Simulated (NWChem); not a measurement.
# CH3 (methyl radical) at 6 levels

Wanted: a comparison of 6 runs (USVWN5/cc-pVTZ, U-r2SCAN/cc-pVTZ, UM06-L/cc-pVTZ, UPBE/cc-pVTZ, UPBE0/cc-pVTZ, UTPSS/cc-pVTZ) of CH3 (methyl radical). 

The calculation is run with NWChem 7.3.0.

1 further run of the same task is left out (set aside as unsound or not needed).

**What is known from experiment.**

The values concern the free radical, except for two hyperfine splittings taken in condensed surroundings.

The adiabatic ionisation energy from ZEKE photoelectron spectroscopy of the gas-phase radical is 9.8380 ± 0.0004 eV, as compiled in [4]. Other reference works give 9.843 eV [5] and 9.84 eV [6] for the first ionisation energy.

The compiled electron affinity is 0.08 ± 0.03 eV [1]. Photoelectron imaging at 3.5 eV of a fragment from photodissociated pyruvate anions gave an adiabatic value of about 0.1 eV; the fragment was identified as CH₃⁻ with the help of a molecular dynamics simulation [2]. This is a consistency check rather than a finer measurement.

The compiled enthalpy of formation at 298 K is 145.7 kJ/mol [7] or 146.7 kJ/mol [8], and a standard value of 145.7 kJ/mol also appears in [9]. At 0 K it is 150.0 kJ/mol [8], the more direct counterpart of a calculation without thermal terms. At 298.16 K the gas has a compiled heat capacity Cp of 9.25 cal/(mol K) and an entropy of 46.38 cal/(mol K) [3].

The compiled H₂C–H dissociation energy is 462 kJ/mol [5], which matches a bond enthalpy near 298 K. A static well depth lies higher by roughly 30 kJ/mol, mainly because the radical loses zero-point energy when the bond breaks.

The radical is planar, with H–C–H angles of 120° [11]. Compiled C–H lengths are 1.074 Å [5], 1.079 Å [11] and 1.091 Å [10]. The last is unusually long against the accepted length of about 1.08 Å, and the other two are not a test at the level of a few thousandths of an ångström.

The isotropic ¹³C coupling, measured by EPR in liquid solution, is 3.85 mT as compiled in [13]. Out-of-plane vibration mixes carbon s character into the singly occupied orbital, so a calculation at the fixed planar geometry should fall below this value.

For CD₃, made by 248 nm photolysis of CD₃CN in a frozen ionic liquid at 50 K, the line separation is 3.3 G, against a quoted literature value of 3.4 G; the lines overlap the signal of another radical [12]. A calculated proton coupling must be divided by about 6.5 before its magnitude is compared.

Sources

[1] a printed reference work, on electron affinities of molecules and radicals
[2] "Photochemistry of the pyruvate anion produces CO2, CO, CH3–, CH3, and a low energy electron" (2022, doi:10.1038/s41467-022-28582-4)
[3] a printed reference work, on ab initio thermochemistry of hydrogen abstraction reactions
[4] a printed reference work, on photoelectron spectroscopy and thermochemistry of reactive organic molecules
[5] a printed reference work, on structure and properties of AH3 type molecules
[6] a printed reference work, on gas-phase proton affinities and ionisation energies
[7] a printed reference work, on hydrocarbon photochemistry in outer planet atmospheres
[8] a printed reference work, on gas-phase enthalpies of formation of atmospheric species
[9] a printed reference work, on standard thermodynamic properties of chemical substances
[10] a printed reference work, on fitting interatomic potentials for hydrocarbons
[11] a printed reference work, on INDO calculated versus experimental small molecule geometries
[12] "EPR Study of Radicals in Irradiated Ionic Liquids and Implications for the Radiation Stability of Ionic Liquid-Based Extraction Systems" (2007, arXiv:physics/0703027)
[13] a printed reference work, on EPR hyperfine couplings of sigma-type organic radicals

This is context; the session makes no direct comparison.

## 1. The system as given

CH3 has 4 atoms, charge 0, and is taken as a doublet. As SMILES, `[CH3]`. The shape is that of a PBE0-D4/def2-TZVP optimisation.

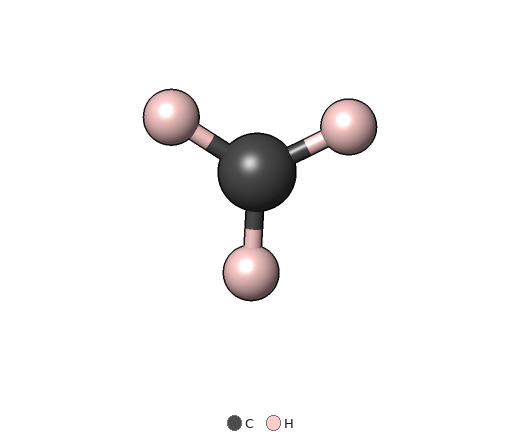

Viewed from a chosen angle; carbon dark grey, hydrogen pink.

## 2. Energy and gradient at USVWN5/cc-pVTZ (run 1)

struct.nw

```
start struct
title "CH3 gradient"
memory stack 880 mb heap 220 mb global 1100 mb

geometry units atomic noautosym nocenter noautoz
  C    0.00000000   0.00000000   0.00000000
  H    0.17234302   1.70434399   1.10964718
  H   -1.66900611  -0.31671810  -1.13137903
  H    1.49666309  -1.38762589   0.02154288
end

basis "ao basis" spherical bse
  * library cc-pVTZ
end

dft
  xc slater vwn_5
  mult 2
  grid xfine
  convergence energy 1e-08
  maxiter 100
  mulliken
  print low
end

task dft gradient
```

The run is started by

```
$ nwchem struct.nw > struct.out
```

Standard output:

```text
[...]
 d= 0,ls=0.0,diis     1    -39.4293972123 -4.91D+01  1.65D-03  8.47D-02     1.0
[...]
 d= 0,ls=0.0,diis     7    -39.4421868494 -2.25D-09  2.22D-08  4.97D-12     5.6
[...]
         Total DFT energy =      -39.442186849429
      One electron energy =      -71.621732822452
           Coulomb energy =       28.558682168355
    Exchange-Corr. energy =       -6.046721589928
 Nuclear repulsion energy =        9.667585394597
[...]
      Total Density - Mulliken Population Analysis
     ---------------------------------------------
    Atom       Charge   Shell Charges
 -----------   ------   -------------------------------------------------------
    1 C    6     6.40   1.91  0.21  0.83  0.43  0.87  1.36  0.78  0.01  0.01  0.00
    2 H    1     0.87   0.26  0.46  0.11  0.01  0.02  0.00
    3 H    1     0.87   0.26  0.46  0.11  0.01  0.02  0.00
    4 H    1     0.87   0.26  0.46  0.11  0.01  0.02  0.00
[...]
      <S2> =      0.7524 (Exact =     0.7500)
                         DFT ENERGY GRADIENTS
    atom               coordinates                        gradient
                 x          y          z           x          y          z
   1 C       0.000000   0.000000   0.000000   -0.000000   0.000012   0.000009
   2 H       0.172343   1.704344   1.109647   -0.000520  -0.005113  -0.003331
   3 H      -1.669006  -0.316718  -1.131379    0.005002   0.000949   0.003390
   4 H       1.496663  -1.387626   0.021543   -0.004482   0.004152  -0.000067
 Task  times  cpu:        7.6s     wall:        7.6s
 Total times  cpu:        7.6s     wall:        7.6s
```

Wall time 8.4 s (1 thread of Intel Xeon Platinum 8488C (Sapphire Rapids), shared host); peak memory 0.13 GiB.

## 3. Energy and forces at U-r2SCAN/cc-pVTZ (run 2)

geom.nw

```
start geom
memory stack 880 mb heap 220 mb global 1100 mb

geometry noautosym nocenter noautoz
  C        0.000000       0.000000       0.000000
  H        0.091200       0.901900       0.587200
  H       -0.883200      -0.167600      -0.598700
  H        0.792000      -0.734300       0.011400
end

basis spherical bse
  C library cc-pVTZ
  H library cc-pVTZ
end

dft
  xc r2scan
  mult 2
  grid xfine
  convergence energy 1e-08
  maxiter 100
  mulliken
  noprint "final vectors analysis"
end

task dft gradient
```

The run is started by

```
$ nwchem geom.nw > geom.out
```

Standard output:

```text
[...]
          Wavefunction type:  spin polarized.
          No. of atoms     :     4
          No. of electrons :     9
[...]
          Charge           :     0
          Spin multiplicity:     2
[...]
          AO basis - number of functions:    72
[...]
              XC Information
              --------------
                      r^2SCAN Method XC Functional
               r^2SCAN metaGGA Exchange Functional  1.000
                     r^2SCAN Correlation Potential  1.000
[...]
 d= 0,ls=0.0,diis     1    -39.8162933686 -4.95D+01  1.34D-03  2.62D-02     2.7
[...]
 d= 0,ls=0.0,diis     8    -39.8280920614 -8.66D-11  2.05D-08  4.32D-13    21.3
[...]
         Total DFT energy =      -39.828092061362
      One electron energy =      -71.655000523365
           Coulomb energy =       28.632710993437
    Exchange-Corr. energy =       -6.473388610084
 Nuclear repulsion energy =        9.667586078650
[...]
      Total Density - Mulliken Population Analysis
     ---------------------------------------------
    Atom       Charge   Shell Charges
 -----------   ------   -------------------------------------------------------
    1 C    6     6.35   1.97  0.18  0.81  0.39  0.83  1.43  0.71  0.01  0.01  0.00
    2 H    1     0.88   0.27  0.47  0.11  0.01  0.02  0.00
    3 H    1     0.88   0.27  0.47  0.11  0.01  0.02  0.00
    4 H    1     0.88   0.27  0.47  0.11  0.01  0.02  0.00
[...]
      <S2> =      0.7564 (Exact =     0.7500)
[...]
  wavefunction    = open shell
                         DFT ENERGY GRADIENTS
    atom               coordinates                        gradient
                 x          y          z           x          y          z
   1 C       0.000000   0.000000   0.000000    0.000000   0.000012   0.000009
   2 H       0.172343   1.704344   1.109647    0.000069   0.000712   0.000461
   3 H      -1.669006  -0.316718  -1.131379   -0.000703  -0.000134  -0.000477
   4 H       1.496663  -1.387626   0.021543    0.000633  -0.000591   0.000006
[...]
```

It took 29 s on 1 thread of Intel Xeon Platinum 8488C (Sapphire Rapids), shared host; peak memory 0.13 GiB.

## 4. Energy and forces at UM06-L/cc-pVTZ (run 3)

m1.xyz

```xyz
4
CH3
C      0.000000     0.000000     0.000000
H      0.091200     0.901900     0.587200
H     -0.883200    -0.167600    -0.598700
H      0.792000    -0.734300     0.011400
```

run.py

```python
from ase.io import read
from ase.calculators.nwchem import NWChem

system = read('m1.xyz')

calc = NWChem(
    label='m1',
    theory='dft',
    memory='2200 mb',
    basis='cc-pVTZ',
    basispar='spherical bse',
    dft={'xc': 'm06-l', 'mult': '2', 'grid': 'xfine', 'convergence': 'energy 1e-08', 'iterations': '100', 'mulliken': None},
)
system.calc = calc

forces = system.get_forces()
print("Total energy (eV):", round(system.get_potential_energy(), 6))
print("forces (eV/A):")
for s, f in zip(system.symbols, forces):
    print(f"{s:2s} {f[0]:10.5f} {f[1]:10.5f} {f[2]:10.5f}")
```

The run is started by

```
$ export ASE_NWCHEM_COMMAND="nwchem PREFIX.nwi > PREFIX.nwo"
$ python run.py
```

Standard output:

```text
Total energy (eV): -1084.204699
forces (eV/A):
C    -0.00005   -0.00067   -0.00046
H    -0.01106   -0.11066   -0.07194
H     0.10865    0.02062    0.07369
H    -0.09755    0.09066   -0.00129
```

The calculator wrote m1.nwi:

```
title "m1"

permanent_dir m1

scratch_dir m1

start m1

geometry units angstrom nocenter noautosym noautoz
  C  0.0000000000000000e+00 0.0000000000000000e+00 0.0000000000000000e+00
  H  9.1200000000000003e-02 9.0190000000000003e-01 5.8720000000000006e-01
  H  -8.8319999999999999e-01 -1.6760000000000000e-01 -5.9870000000000001e-01
  H  7.9200000000000004e-01 -7.3429999999999995e-01 1.1400000000000000e-02
end

memory 2200 mb

basis spherical bse noprint
   * library cc-pVTZ
end

dft
  xc m06-l
  mult 2
  grid xfine
  convergence energy 1e-08
  iterations 100
  mulliken
end

task dft gradient
```

m1.nwo (excerpt; [...] marks lines left out):

```text
[...]
      One electron energy =      -71.666949194974
[... 2 lines left out ...]
 Nuclear repulsion energy =        9.667586078650
[... 1154 lines left out ...]
          Convergence on energy requested:  1.00D-08
[... 20 lines left out ...]
          Spatial weights used:  Erf1
[...]
  wavefunction    = open shell
                         DFT ENERGY GRADIENTS
    atom               coordinates                        gradient
                 x          y          z           x          y          z
   1 C       0.000000   0.000000   0.000000    0.000001   0.000013   0.000009
   2 H       0.172343   1.704344   1.109647    0.000215   0.002152   0.001399
   3 H      -1.669006  -0.316718  -1.131379   -0.002113  -0.000401  -0.001433
   4 H       1.496663  -1.387626   0.021543    0.001897  -0.001763   0.000025
[...]
```

Wall time 34 s (1 thread of Intel Xeon Platinum 8488C (Sapphire Rapids), shared host); peak memory 0.13 GiB.

Runs 4 to 5 aren't shown in full; the table further down has their settings and results.

## 5. Energy and gradient at UTPSS/cc-pVTZ (run 6)

ch3.nw

```
START ch3
TITLE "CH3 gradient"
memory total 2200 mb
charge 0

GEOMETRY units bohr noautosym nocenter noautoz
   C      0.00000000     0.00000000     0.00000000
   H      0.17234302     1.70434399     1.10964718
   H     -1.66900611    -0.31671810    -1.13137903
   H      1.49666309    -1.38762589     0.02154288
END

BASIS spherical bse
   C library cc-pVTZ
   H library cc-pVTZ
END

DFT
   xc xtpss03 ctpss03
   mult 2
   grid xfine
   convergence energy 1e-08
   maxiter 100
   mulliken
   print medium
END

TASK dft gradient
```

The run is started by

```
$ nwchem ch3.nw > ch3.out
```

Standard output:

```text
[...]
          Wavefunction type:  spin polarized.
          No. of atoms     :     4
          No. of electrons :     9
[...]
          Charge           :     0
          Spin multiplicity:     2
[...]
          AO basis - number of functions:    72
[...]
              XC Information
              --------------
                  TPSS metaGGA Exchange Functional  1.000
             TPSS03 metaGGA Correlation Functional  1.000
[...]
 d= 0,ls=0.0,diis     1    -39.8505111785 -4.95D+01  1.48D-03  2.83D-02     3.3
[...]
 d= 0,ls=0.0,diis     8    -39.8633958564 -1.01D-12  7.89D-08  1.42D-10    23.6
[...]
         Total DFT energy =      -39.863395856446
      One electron energy =      -71.660251222727
           Coulomb energy =       28.642706956340
    Exchange-Corr. energy =       -6.513436984656
 Nuclear repulsion energy =        9.667585394597
[...]
      Total Density - Mulliken Population Analysis
     ---------------------------------------------
    Atom       Charge   Shell Charges
 -----------   ------   -------------------------------------------------------
    1 C    6     6.32   1.97  0.18  0.81  0.38  0.84  1.42  0.70  0.01  0.01  0.00
    2 H    1     0.89   0.28  0.48  0.11  0.01  0.02  0.00
    3 H    1     0.89   0.28  0.48  0.11  0.01  0.02  0.00
    4 H    1     0.89   0.28  0.48  0.11  0.01  0.02  0.00
[...]
      <S2> =      0.7551 (Exact =     0.7500)
[...]
  wavefunction    = open shell
                         DFT ENERGY GRADIENTS
    atom               coordinates                        gradient
                 x          y          z           x          y          z
   1 C       0.000000   0.000000   0.000000    0.000000   0.000012   0.000009
   2 H       0.172343   1.704344   1.109647   -0.000164  -0.001588  -0.001036
   3 H      -1.669006  -0.316718  -1.131379    0.001550   0.000294   0.001050
   4 H       1.496663  -1.387626   0.021543   -0.001387   0.001282  -0.000023
[...]
```

Wall time 31 s (1 thread of Intel Xeon Platinum 8488C (Sapphire Rapids), shared host); peak memory 0.13 GiB.

## 6. The series

| run | level | energy (Eh) | ⟨S²⟩ | largest force (eV/Å) | wall time |
| --- | --- | --- | --- | --- | --- |
| 1 | USVWN5/cc-pVTZ | -39.442187 | 0.752 | 0.315 | 8.4 s |
| 2 | U-r2SCAN/cc-pVTZ | -39.828092 | 0.756 | 0.045 | 29 s |
| 3 | UM06-L/cc-pVTZ | -39.843788 | 0.757 | 0.133 | 34 s |
| 4 | UPBE/cc-pVTZ | -39.787622 | 0.754 | 0.218 | 19 s |
| 5 | UPBE0/cc-pVTZ | -39.798678 | 0.755 | 0.023 | 20 s |
| 6 | UTPSS/cc-pVTZ | -39.863396 | 0.755 | 0.098 | 31 s |

## 7. Results

```
                                 quantity         value
                      run 6: total energy  -39.86340 Eh
                     run 6: dipole moment        0.00 D
run 6: HOMO energy (highest over α and β)      -5.46 eV
 run 6: LUMO energy (lowest over α and β)      -2.39 eV
                              run 6: ⟨S²⟩         0.755
          run 6: largest force on an atom    0.098 eV/Å
```

In words: Totals of different functionals can't be ranked against each other. All runs together took 2.4 min, the longest 34 s.
